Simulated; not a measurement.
# ZnSe: energy over two strains, part 4 of 4

A grid of calculations on ZnSe (F-43m, No. 216; 2 atoms in the cell), to see where the energy is lowest and how it rises around there.

DFT LDA, scalar-relativistic, plane waves, PAW. Earlier steps stand in the parts before.

## Step 14: The map

45 points were computed, 36 more follow by symmetry. Energies in meV/atom, from the relaxed crystal:

```csv
"strain +e along z and -e/2 along x and y (%) ↓, strain +e along x and -e along y (%) →",−4,−3,−2,−1,0,1,2,3,4
11.00,58.9,57.0,55.7,54.9,54.6,54.9,55.7,57.0,58.9
8.25,35.0,32.7,31.0,30.0,29.7,30.0,31.0,32.7,35.0
5.50,19.1,16.3,14.3,13.1,12.7,13.1,14.3,16.3,19.1
2.75,10.4,7.2,4.9,3.5,3.1,3.5,4.9,7.2,10.4
0.00,8.3,4.7,2.1,0.5,0.0,0.5,2.1,4.7,8.3
−2.75,12.1,8.1,5.2,3.4,2.8,3.4,5.2,8.1,12.1
−5.50,21.2,16.6,13.4,11.5,10.9,11.5,13.4,16.6,21.2
−8.25,34.6,29.7,26.2,24.1,23.4,24.1,26.2,29.7,34.6
−11.00,51.8,46.5,42.7,40.4,39.7,40.4,42.7,46.5,51.8
```

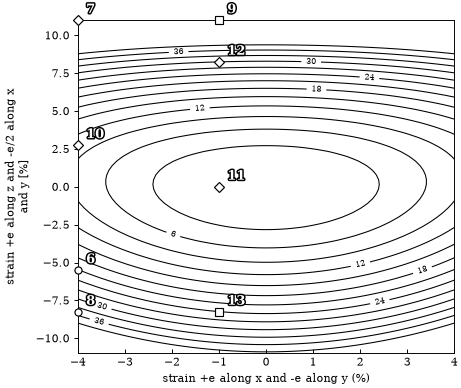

The map; numbers mark the steps of this session that print a point's run. The picture shows contour lines labelled in meV/atom. Between grid points the surface is interpolated.

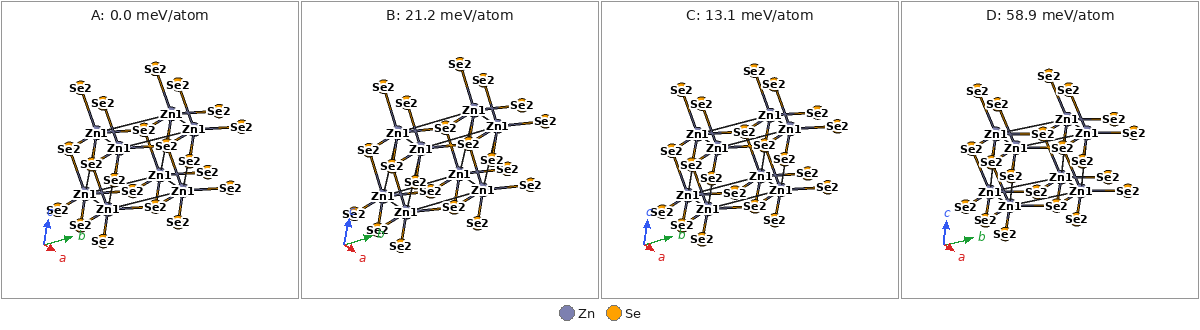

Structures on the grid, at one scale: A at (0 %, 0.00 %); B at (4 %, −5.50 %); C at (1 %, 5.50 %); D at (−4 %, 11.00 %).

On the same grid, pressure (GPa):

| strain +e along z and -e/2 along x and y (%) ↓, strain +e along x and -e along y (%) → | −4 | −3 | −2 | −1 | 0 | 1 | 2 | 3 | 4 |
| --- | --- | --- | --- | --- | --- | --- | --- | --- | --- |
| 11.00 | 0.074 | 0.091 | 0.104 | 0.111 | 0.114 | 0.111 | 0.104 | 0.091 | 0.074 |
| 8.25 | 0.021 | 0.033 | 0.042 | 0.048 | 0.049 | 0.048 | 0.042 | 0.033 | 0.021 |
| 5.50 | −0.003 | 0.005 | 0.011 | 0.015 | 0.016 | 0.015 | 0.011 | 0.005 | −0.003 |
| 2.75 | −0.005 | −0.002 | 0.001 | 0.002 | 0.003 | 0.002 | 0.001 | −0.002 | −0.005 |
| 0.00 | 0.004 | 0.002 | 0.001 | 0.000 | 0.000 | 0.000 | 0.001 | 0.002 | 0.004 |
| −2.75 | 0.015 | 0.008 | 0.004 | 0.001 | 0.000 | 0.001 | 0.004 | 0.008 | 0.015 |
| −5.50 | 0.021 | 0.010 | 0.001 | −0.004 | −0.006 | −0.004 | 0.001 | 0.010 | 0.021 |
| −8.25 | 0.016 | −0.001 | −0.013 | −0.020 | −0.023 | −0.020 | −0.013 | −0.001 | 0.016 |
| −11.00 | −0.006 | −0.028 | −0.044 | −0.054 | −0.057 | −0.054 | −0.044 | −0.028 | −0.006 |

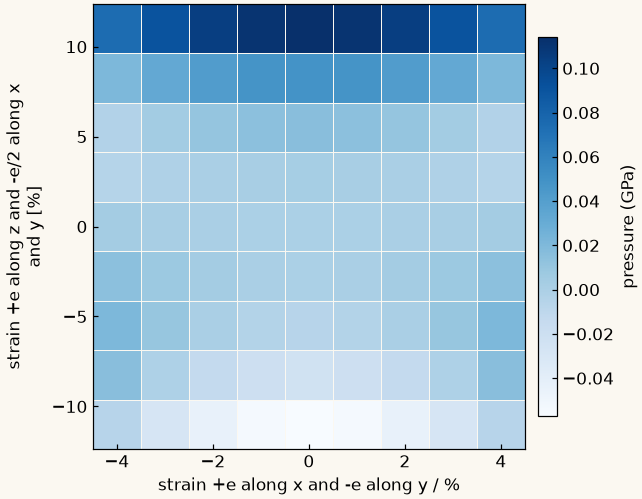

The pressure over the grid. Drawn: one coloured cell a grid point.

The band gap on the k-mesh (eV) at each point:

| strain +e along z and -e/2 along x and y (%) ↓, strain +e along x and -e along y (%) → | −4 | −3 | −2 | −1 | 0 | 1 | 2 | 3 | 4 |
| --- | --- | --- | --- | --- | --- | --- | --- | --- | --- |
| 11.00 | 0.82 | 0.84 | 0.85 | 0.86 | 0.88 | 0.86 | 0.85 | 0.84 | 0.82 |
| 8.25 | 0.93 | 0.95 | 0.97 | 0.98 | 1.01 | 0.98 | 0.97 | 0.95 | 0.93 |
| 5.50 | 1.01 | 1.03 | 1.05 | 1.08 | 1.11 | 1.08 | 1.05 | 1.03 | 1.01 |
| 2.75 | 1.06 | 1.09 | 1.12 | 1.15 | 1.19 | 1.15 | 1.12 | 1.09 | 1.06 |
| 0.00 | 1.09 | 1.13 | 1.17 | 1.21 | 1.25 | 1.21 | 1.17 | 1.13 | 1.09 |
| −2.75 | 1.11 | 1.13 | 1.14 | 1.14 | 1.15 | 1.14 | 1.14 | 1.13 | 1.11 |
| −5.50 | 1.01 | 1.03 | 1.05 | 1.05 | 1.06 | 1.05 | 1.05 | 1.03 | 1.01 |
| −8.25 | 0.93 | 0.95 | 0.96 | 0.97 | 0.98 | 0.97 | 0.96 | 0.95 | 0.93 |
| −11.00 | 0.85 | 0.88 | 0.89 | 0.90 | 0.90 | 0.90 | 0.89 | 0.88 | 0.85 |

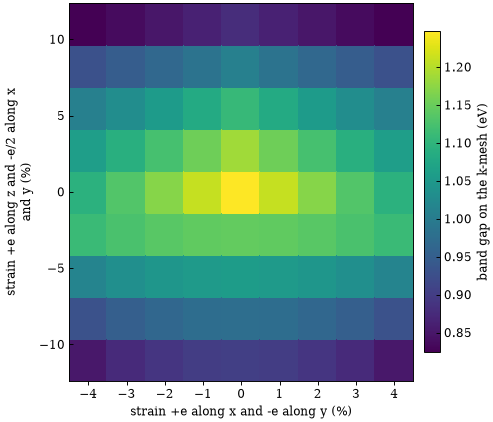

The band gap on the k-mesh over the grid. The picture shows one coloured cell a grid point.

## Step 15: Summary of results

What follows sums up all 4 parts. Changes of volume or cell count from the first structure of part 1.

| quantity | value |
| --- | --- |
| relaxed cell (conventional) | a = 5.567 Å, b = 5.567 Å, c = 5.567 Å, α = 90.00°, β = 90.00°, γ = 90.00° |
| space group (0.01 Å) | F-43m (No. 216) |
| volume | 21.57 Å³/atom |
| lowest point | (0 %, 0.00 %), 0.0 meV/atom |
| highest computed point | (−4 %, 11.00 %), 58.9 meV/atom above the lowest |
| pressure (GPa) | −0.057 at (0 %, −11.00 %) to 0.114 at (0 %, 11.00 %); 0.000 at the lowest point |
| band gap on the k-mesh (eV) | 0.82 at (−4 %, 11.00 %) to 1.25 at (0 %, 0.00 %); 1.25 at the lowest point |
| time for all points | 4.7 min on 1 thread, shared host |

**Reading.** The cell shrank by 5.2 % in volume on relaxing. LDA usually gives cells that are too small. Against the measured lattice constant a of ZnSe, 5.6685 Å (300 K; a printed reference work, data compilation), the calculated 5.567 Å is off by -1.8 %. That is the cell relaxed with LDA, without thermal expansion or zero-point motion. The lowest computed point is at (0 %, 0.00 %), which is the relaxed crystal itself. No other kind of well shows on this grid. The highest computed point, (−4 %, 11.00 %), lies 58.9 meV/atom above the lowest. Round the minimum the two coordinates are nearly uncoupled. The curvatures of the interpolated surface at the minimum, over the volume, give stiffnesses of about 77 and 58 GPa for the two patterns (per unit amplitude as drawn, so not the usual moduli); on a grid this wide they are rough.

Hardware used for the timed run behind this: one thread of Intel Xeon 6975P-C (Granite Rapids). The machine was shared with other jobs. The program was a development build.
